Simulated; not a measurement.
# Fe: a surface, (110), 1 layers

Aim: cut a slab of Fe (110), 1 layers from the relaxed bulk, relax it, and get surface energy and work function. The runs shown use PAW. Its runs: bulk cell relaxed (PAW); bulk in the slab's orientation (PAW); the reference run (PAW); vacuum of 7 Å (PAW); no images along the normal (PAW).

Program: an electronic-structure code. Level of theory: DFT, PBEsol, PAW with the program's default frozen-core files, scalar-relativistic. These are calculated values, not measurements.

**Experimental background.**

The phase is α-iron, space group Im-3m, stable at ambient pressure up to 911 °C and ferromagnetic below its Curie point. Values from reference works are called compiled below; they set the scale and are not fine tests.

The lattice constant is 2.83873 ± 0.00010 Å at room temperature and 4.2 GPa, from Rietveld refinement of neutron diffraction [2]. The bcc iron had formed by decomposition of a deuteride and made up just under half of the sample by mass [2]. A calculation should be compared at that pressure, since the lattice constant is larger at ambient pressure. In a 44 nm epitaxial film on MgO(001), EXAFS gives a nearest-neighbour distance of 2.467 ± 0.004 Å, with a general statistical error of 0.01 Å for such distances [5]. This is slightly below the usual bulk distance at ambient pressure.

The compiled room-temperature elastic constants are C₁₁ = 237, C₁₂ = 141 and C₄₄ = 116 GPa [1]. Polycrystalline iron has a Young's modulus of 213 GPa and a shear modulus of 83 GPa [8], which call for an orientational average of the calculated constants.

The compiled cohesive energy is 4.28 eV per atom at 0 K, relative to neutral ground-state atoms [7]. The α–γ transition at 911 °C takes up 0.90 kJ/mol [12]. It starts from paramagnetic iron, as the Curie point is 770 °C [10], so it does not measure the energy difference between ferromagnetic bcc and fcc iron at zero kelvin.

The same neutron refinement gives a moment of 2.1 ± 1.1 μB per atom [2], too uncertain to test a calculation; the usual value is roughly 2.2 μB. The compiled hyperfine field, from ⁵⁷Fe Mössbauer spectroscopy at 298 K, has a magnitude of 33.04 ± 0.03 T [3]; its sign is negative. The compiled spin-wave stiffness is 281 meV Å², one of several literature values between 266 and 310 meV Å² listed there [11], and the anisotropy constant K₁ is 4.8 × 10⁴ J/m³ at room temperature [9].

Low-temperature calorimetry gives a compiled electronic specific heat coefficient of 5.0 mJ/(mol K²) and a Debye temperature of 464 K [6]. The former includes many-body enhancement and so exceeds what the bare band density of states gives.

Valence-band photoemission at normal emission from epitaxial Fe on ZnSe(001) shows overlapping structures 0.3 and 0.8 eV below the Fermi level, and a further peak at 2.6 eV that is clear above two monolayers [13]. Earlier work on bulk Fe(001), quoted there, places the majority-spin features near Γ at 0.7 and 2.3 eV, and assigns a feature at 0.3 eV to minority spin [13]. Angular integration and photon energy may account for part of the difference. These are peak positions, not exact band energies at Γ, and correlation narrows the measured d bands relative to Kohn–Sham bands.

For the pure metal, the Fe 2p₃/₂ binding energy and the L₃ absorption edge both lie at 707.2 ± 0.1 eV [4]. Both involve a core hole, so neither should be compared with a ground-state core eigenvalue.

Sources

[1] a printed reference work, on elastic constants and waves in cubic crystals
[2] "Hexagonal Close-packed Iron Hydride behind the Conventional Phase Diagram" (2019, doi:10.1038/s41598-019-48817-7)
[3] a printed reference work, on Moessbauer parameters of iron-bearing minerals
[4] "Chemical Interaction and Electronic Structure in a Compositionally Complex Alloy: a Case Study by means of X-ray Absorption and X-ray Photoelectron Spectroscopy" (2020, arXiv:2009.11398)
[5] "Crystal structure and local ordering in epitaxial Fe$_{100-x}$Ga$_x$/MgO(001) films" (2018, arXiv:1802.08740)
[6] a printed reference work, on low temperature specific heats of metals
[7] a printed reference work, on covalent crystals and cohesive energies of elements
[8] a printed reference work, on elastic moduli of polycrystals and temperature coefficients
[9] a printed reference work, on magnetic properties of transition metals for spintronics
[10] a printed reference work, on magnetic properties of alloys, antiferromagnets and ferromagnetic elements
[11] a printed reference work, on exchange stiffness and micromagnetic parameters of ferromagnets
[12] a printed reference work, on enthalpies of phase change and heat capacities
[13] "Interface bonding of a ferromagnetic/semiconductor junction : a photoemission study of Fe/ZnSe(001)" (2006, arXiv:cond-mat/0601710)

The runs below aren't set against these values.

## (1) The starting structure

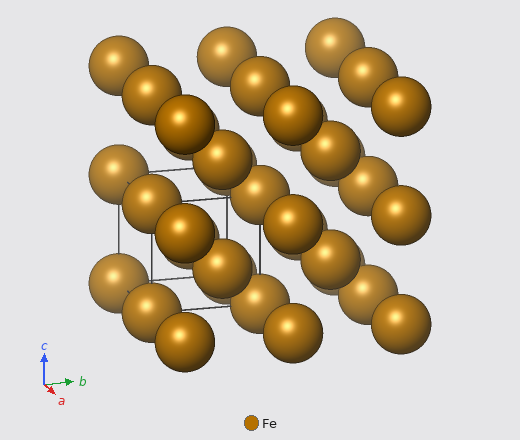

The starting structure, seen slightly off an axis (iron orange). 2×2×2 cells are drawn. Atoms on the faces are drawn again on the opposite ones. The cell drawn here is the conventional one.

Structure file:

```
CELL_PARAMETERS angstrom
-1.39407 1.39407 1.39407
1.39407 -1.39407 1.39407
1.39407 1.39407 -1.39407
ATOMIC_POSITIONS crystal
Fe 0.00000 0.00000 0.00000
```

## (2) Bulk cell relaxed, PAW

Input file input.yaml:

```yaml
crystal:
  lattice:
    - [-1.3940650116, 1.3940650116, 1.3940650116]
    - [1.3940650116, -1.3940650116, 1.3940650116]
    - [1.3940650116, 1.3940650116, -1.3940650116]
  atoms:
    - { symbol: Fe, position: [0.0, 0.0, 0.0], spin: 2.5 }
magnetization:
  spin_polarized: true
kpoints:
  mp_grid: { grid: [22, 22, 22] }
scf:
  occupations: { method: fermi_dirac, width: 0.1 }
hamiltonian:
  xc: pbesol
  pseudopotentials: { kind: paw }
output:
  forces: true
  stress: true
  write_density: true
  write_potential: true
  elf: true
  volumetric_format: npy
relax:
  f_tol: 0.005
  max_steps: 40
  cell: {}
```

Run with:

```console
$ dft run input.yaml --threads 2 --pin off --max-ram 6144MiB --backend cpu --events-out ev --progress --plain --runs-dir out
```

The program printed:

```text
Engine: dft
Pseudopotentials: kind: paw
Pseudopotential: Fe, paw, valence charge 16, recommended cutoff 420 eV (normal)
Functional definition: PBEsol
  exchange = pbesol_x
  correlation = pbesol_c
Crystal: 1 atoms, lattice volume = 10.837 Å³
Basis set: ecut = 420 eV, 201 PW (Γ), exchange–correlation on 36×36×36 points (8 copies of the dense FFT grid, shifted against one another)
Bands: 14, of which v1, the nominal top of the filled ones, is band 8 counted from 1 (7 counted from 0)
Symmetry: 48 space group operations
Space group: Im-3m (ITA 229), of the structure as read, at distance tolerance 2.2e-5 Å
Magnetic group: BNS 229.140 (UNI 1642), of the structure as read, at distance tolerance 2.2e-5 Å
k-points: 328 of 10648
Non-local potential: Fe, projectors of the file, l = 0: 3, l = 1: 2, l = 2: 3, l = 3: 1
PAW form: soft (Blöchl's): semilocal exchange-correlation on the pseudo side does not see the compensation charge
PAW frozen core: Fe, regenerated for the run's functional, and the local potential with it (the file was generated under x = pbe(κ = 0.804, μ = 0.2195149727645171), c = pbe(β = 0.06672455060314922))
PAW one-centre angular grid: Fe, 590 points (default); XC on 64 Gauss nodes
Initial density: superposition of atomic densities (chi_scale 0.1, normalization cell)
Starting moments: Σ|m| = 2.5 μB on 1 of 1 site
Initial wavefunctions: pseudopotential atomic-orbital guess
Functional: x = pbesol(κ = 0.804, μ = 0.12345679012345678), c = pbesol(β = 0.046)
SCF iter   1: F=—  HF=-4449.040402 eV  |F-HF|=—  |Δ(HF+E_count)|=         —  Δρ=9.12e-2 (↑9.01e-2 ↓9.12e-2)  dr2=2.13e0  dr2_m=6.87e-2  M=2.156 μB ∫|m|=2.187 μB  β_m=0.30  ethr=3.10e-3  ⟨swp⟩=4.8  Hψ=44409  notcnv=0
Mixer restart at iter 1: flushing history
preconditioner: auto → none  [metal: Δε(μ)=0.004 eV  Ē_g=15.042 eV  σ=0.100 eV  W_gap=0.01  n_scr=0 (ndim 8)  ℏωp=31.9 eV  f_vac=0.000  D(μ)=0.75/eV (n_scr^D=12)]
SCF iter   2: F=—  HF=-4448.171641 eV  |F-HF|=—  |Δ(HF+E_count)|=   8.69e-1  Δρ=3.28e-2 (↑3.28e-2 ↓2.06e-2)  dr2=3.20e-2  dr2_m=5.60e-2  M=2.217 μB ∫|m|=2.271 μB  β_m=0.29  ethr=3.10e-3  ⟨swp⟩=3.4  Hψ=23772  notcnv=0  defer=339
SCF iter   3: F=—  HF=-4448.429611 eV  |F-HF|=—  |Δ(HF+E_count)|=         —  Δρ=1.79e-2 (↑1.37e-2 ↓1.79e-2)  dr2=2.71e-3  dr2_m=2.26e-2  M=2.130 μB ∫|m|=2.184 μB  β_m=0.29  ethr=2.00e-4  ⟨swp⟩=2.5  Hψ=18940  notcnv=0  defer=333
Mixer restart at iter 3: flushing history
SCF iter   4: F=—  HF=-4448.591730 eV  |F-HF|=—  |Δ(HF+E_count)|=   1.62e-1  Δρ=1.33e-2 (↑1.05e-2 ↓1.33e-2)  dr2=3.39e-3  dr2_m=1.23e-2  M=2.124 μB ∫|m|=2.185 μB  β_m=0.61  ethr=1.69e-5  ⟨swp⟩=2.0  Hψ=17561  notcnv=0  defer=332
SCF iter   5: F=—  HF=-4448.850054 eV  |F-HF|=—  |Δ(HF+E_count)|=   2.58e-1  Δρ=3.02e-3 (↑3.02e-3 ↓2.83e-3)  dr2=5.32e-4  dr2_m=4.11e-4  M=2.100 μB ∫|m|=2.178 μB  β_m=0.68  ethr=1.69e-5  ⟨swp⟩=2.4  Hψ=18681  notcnv=0  defer=332
SCF iter   6: F=—  HF=-4448.860023 eV  |F-HF|=—  |Δ(HF+E_count)|=   9.97e-3  Δρ=7.35e-3 (↑7.35e-3 ↓3.09e-3)  dr2=8.13e-3  dr2_m=4.74e-4  M=2.111 μB ∫|m|=2.193 μB  β_m=0.53  ethr=3.33e-6  ⟨swp⟩=2.0  Hψ=19700  notcnv=0  defer=314  recentre
SCF iter   7: F=—  HF=-4448.863035 eV  |F-HF|=—  |Δ(HF+E_count)|=   3.01e-3  Δρ=2.45e-4 (↑2.30e-4 ↓2.45e-4)  dr2=7.63e-6  dr2_m=3.31e-6  M=2.099 μB ∫|m|=2.182 μB  β_m=0.77  ethr=3.33e-6  ⟨swp⟩=2.0  Hψ=17753  notcnv=0  defer=314
SCF iter   8: F=—  HF=-4448.863123 eV  |F-HF|=—  |Δ(HF+E_count)|=   8.82e-5  Δρ=8.71e-5 (↑8.71e-5 ↓5.28e-5)  dr2=1.67e-7  dr2_m=3.77e-7  M=2.098 μB ∫|m|=2.182 μB  β_m=0.88  ethr=4.77e-8  ⟨swp⟩=2.5  Hψ=14419  notcnv=0  defer=314
SCF iter   9: F=—  HF=-4448.863127 eV  |F-HF|=—  |Δ(HF+E_count)|=   3.70e-6  Δρ=3.42e-5 (↑3.42e-5 ↓1.08e-5)  dr2=1.50e-7  dr2_m=1.59e-8  M=2.098 μB ∫|m|=2.182 μB  β_m=0.94  ethr=1.05e-9  ⟨swp⟩=2.4  Hψ=12727  notcnv=0  defer=314
SCF iter  10: F=—  HF=-4448.863127 eV  |F-HF|=—  |Δ(HF+E_count)|=   4.22e-8  Δρ=4.58e-6 (↑4.58e-6 ↓1.14e-6)  dr2=2.09e-9  dr2_m=3.40e-10  M=2.098 μB ∫|m|=2.182 μB  β_m=0.97  ethr=9.39e-10  ⟨swp⟩=2.3  Hψ=11605  notcnv=0  defer=314
SCF iter  11: F=-4448.863127 eV  HF=-4448.863127 eV  |F-HF|=1.73e-11  |Δ(HF+E_count)|=  1.10e-10  Δρ=4.06e-7 (↑4.06e-7 ↓1.18e-7)  dr2=2.13e-11  dr2_m=2.44e-12  M=2.098 μB ∫|m|=2.182 μB  ethr=1.31e-11  ⟨swp⟩=4.1  Hψ=40464  notcnv=0
SCF 1 converged in 11 iterations: F = -4448.863127 eV  dr2 = 2.13e-11
relax step   1: F+E_penalty+E_count = -4448.86312690 eV  Δ(F+E_penalty+E_count) = +0.000e0 eV  max|allowed force component| = 0.000e0 eV/Å  Δτ_max = 0.0000 Å  P = -0.042 GPa  Ω = 10.837 Å³  (11 SCF iters, dr2 threshold 1.00e-7 eV, accepted)
Initial density: handed on by an earlier stage of this run
Starting moments: Σ|m| = 2.5 μB on 1 of 1 site; this step starts from the density that it was given
Initial wavefunctions: pseudopotential atomic-orbital guess (no wavefunctions were taken with the density)
iter 1 solved again at ethr=1.57e-9 eV; its pass at ethr=3.10e-3 eV (dr2=2.52e-7 eV) is discarded
SCF iter   1: F=—  HF=-4448.863127 eV  |F-HF|=—  |Δ(HF+E_count)|=         —  Δρ=4.02e-7 (↑4.02e-7 ↓7.85e-8)  dr2=1.28e-11  dr2_m=4.27e-12  M=2.098 μB ∫|m|=2.182 μB  β_m=0.65  ethr=1.57e-9  ⟨swp⟩=3.2  Hψ=73220  notcnv=0
preconditioner: auto → none  [metal: Δε(μ)=0.013 eV  Ē_g=15.516 eV  σ=0.100 eV  W_gap=0.03  n_scr=0 (ndim 8)  ℏωp=31.9 eV  f_vac=0.000  D(μ)=0.95/eV (n_scr^D=12)]
SCF iter   2: F=—  HF=-4448.863127 eV  |F-HF|=—  |Δ(HF+E_count)|=   1.66e-8  Δρ=3.27e-7 (↑3.27e-7 ↓1.93e-7)  dr2=1.50e-11  dr2_m=6.07e-13  M=2.098 μB ∫|m|=2.182 μB  β_m=0.33  ethr=1.00e-12  ⟨swp⟩=2.2  Hψ=14372  notcnv=0
SCF iter   3: F=—  HF=-4448.863127 eV  |F-HF|=—  |Δ(HF+E_count)|=  7.28e-12  Δρ=8.30e-8 (↑7.53e-8 ↓8.30e-8)  dr2=1.23e-13  dr2_m=4.99e-13  M=2.098 μB ∫|m|=2.182 μB  β_m=0.66  ethr=1.00e-12  ⟨swp⟩=1.0  Hψ=9184  notcnv=0
SCF iter   4: F=-4448.863127 eV  HF=-4448.863127 eV  |F-HF|=3.64e-12  |Δ(HF+E_count)|=  2.73e-12  Δρ=1.31e-7 (↑1.31e-7 ↓8.60e-8)  dr2=3.09e-12  dr2_m=5.75e-14  M=2.098 μB ∫|m|=2.182 μB  ethr=1.00e-12  ⟨swp⟩=3.2  Hψ=32218  notcnv=0
SCF 2 converged in 4 iterations: F = -4448.863127 eV  dr2 = 3.09e-12
relax step   2: F+E_penalty+E_count = -4448.86312690 eV  Δ(F+E_penalty+E_count) = -1.091e-11 eV  max|allowed force component| = 0.000e0 eV/Å  Δτ_max = 0.0000 Å  P = -0.042 GPa  Ω = 10.837 Å³  stress off target by 4.16e-2 GPa  SCF on the basis re-selected at this cell (its energy is not comparable with the rows above)  (4 SCF iters)
basis re-selected at this cell: Δ(F+E_penalty+E_count) = -1.091e-11 eV, ΔP = -0.000 GPa vs the last step (what re-selecting the basis moved, of the pressure what is left beyond the Pulay correction that the steps carried, after the strain that the cell walked since its last selection, with what the two solves' SCF thresholds leave and, on support functions, any second-order correction that the steps lacked; it is no measure of the basis error at this ecutwfc). This SCF's stress stands 4.16e-2 GPa from its target on what of the cell is left free (relax.cell.stress_tol is 5.00e-2 GPa) and its largest allowed force component is 0.00e0 eV/Å (relax.f_tol is 5.00e-3 eV/Å): within both
SCF converged after 4 iterations
Magnetization: 2.0981 μB (9.0490 up, 6.9510 down)
Absolute magnetization: 2.1822 μB (∫|ρ↑−ρ↓|, with the PAW one-centre terms)
Spin contamination: 0.0283 ħ² per cell (⟨S²⟩ above its minimum at these occupations)
Per-site moments (μB) at R_I (Å): [(2.124414537262578, 0.9960189645224348)]
Free energy (F): -4448.863127 eV
Harris-Foulkes:  -4448.863127 eV  (|F-HF|=3.64e-12)
Internal energy: -4448.831932 eV  (E = F + TS)
E sigma→0 (E₀):  -4448.847529 eV
Entropy (-TS):   -0.031195 eV (-31.195 meV/atom)
Fermi energy:    19.522556 eV
--- Per-component energies (eV) ---
  E_band       = -196.742221
  E_kinetic    = 352.178014
  E_local      = -2005.408565  (includes V_loc(G=0)·N_el)
  E_nonlocal   = 219.021245
  E_hartree    = 843.238987
  E_xc         = -117.716173
  E_vxc        = -152.228049  (∫ρ·V_xc dr)
  E_paw        = -1334.530189  (= ΣΔE_a)
  E_vpaw       = -296.783528  (= ΣTr[D̂ρ^β])
  E_aug_tail   = 0.000792  (compensation charges beyond the density's cutoff)
  E_ewald      = -2405.795244
  E_core_change = 0.179202  (= ΣΔE_core)
  E_smearing   = -0.031195  (= −TS)
  E_closure    = 0.000000  (closes the sum)
  Σ components = -4448.863127   (vs F -4448.863127, Δ=0.00e0)
--- Forces (eV/Å), atoms counted from 1 ---
  atom   1  Fe    -0.00000000     0.00000000    -0.00000000
  max |Σ_I F_I| component: 3.16e-30 eV/Å
--- Stress (GPa, compression-positive) ---
       -0.041565      -0.000000      -0.000000
       -0.000000      -0.041565       0.000000
        0.000000       0.000000      -0.041565
  P = ⅓ Tr σ = -0.0416 GPa (-0.416 kbar)
--- Band table (eV; the first three rows and the last of 656) ---
  k-point 0 ↑: bands = ["-68.3412", "-34.2198", "-34.2198", "-34.2198", "10.5876", "17.0822", "17.0822", "17.0822", "18.4532", "18.4532", "44.1428", "44.1428", "44.1428", "49.9878"]
  k-point 1 ↑: bands = ["-68.3392", "-34.2300", "-34.2231", "-34.2198", "10.6771", "17.0562", "17.0803", "17.1323", "18.4261", "18.4552", "43.6521", "44.0514", "44.1164", "49.6070"]
  k-point 2 ↑: bands = ["-68.3334", "-34.2599", "-34.2329", "-34.2198", "10.9423", "16.9807", "17.0689", "17.2801", "18.3570", "18.4617", "42.3982", "43.7192", "44.0451", "49.0817"]
  k-point 327 ↓: bands = ["-65.6652", "-32.1468", "-32.1468", "-32.1468", "16.0339", "16.0339", "21.8355", "21.8355", "21.8355", "29.9073", "29.9073", "29.9073", "36.7190", "36.7190"]
--- Relaxed structure (1 steps of the walk, 1 accepted, 1 SCFs on fresh bases) ---
  F+E_penalty+E_count = -4448.86312690 eV   max|allowed force component| = 0.000e0 eV/Å   (the final SCF, on the basis selected at the relaxed cell)
  cell:  # Å, volume = 10.8370 Å³
    - [-1.3940650116, 1.3940650116, 1.3940650116]
    - [1.3940650116, -1.3940650116, 1.3940650116]
    - [1.3940650116, 1.3940650116, -1.3940650116]
  atoms:
    - { symbol: Fe, position: [0.0, 0.0, 0.0] }
```

It took 5.9 s on 2 threads of Intel Xeon 6975P-C (Granite Rapids), shared host; peak memory 0.44 GiB.

Step by step:

```tsv
step	energy from step 1 (eV/cell)	largest force component (eV/Å)	pressure (GPa)	volume (Å³)
1	0.0000	0.0000	-0.04	10.84
2	0.0000	0.0000	-0.04	10.84
```

Step 1 is the start. Step 2 repeats the geometry before on a plane-wave basis chosen anew for that cell, so the energy can jump there without any move; the table keeps such jumps.

| input's cell | before | after | change |
| --- | --- | --- | --- |
| a (Å) | 2.415 | 2.415 | +0.0 % |
| b (Å) | 2.415 | 2.415 | +0.0 % |
| c (Å) | 2.415 | 2.415 | +0.0 % |
| volume (Å³/atom) | 10.84 | 10.84 | +0.0 % |

In short: pressure -0.04 GPa; no gap; spin moments Fe 2.12 μB.

[end of part 1 of 4]
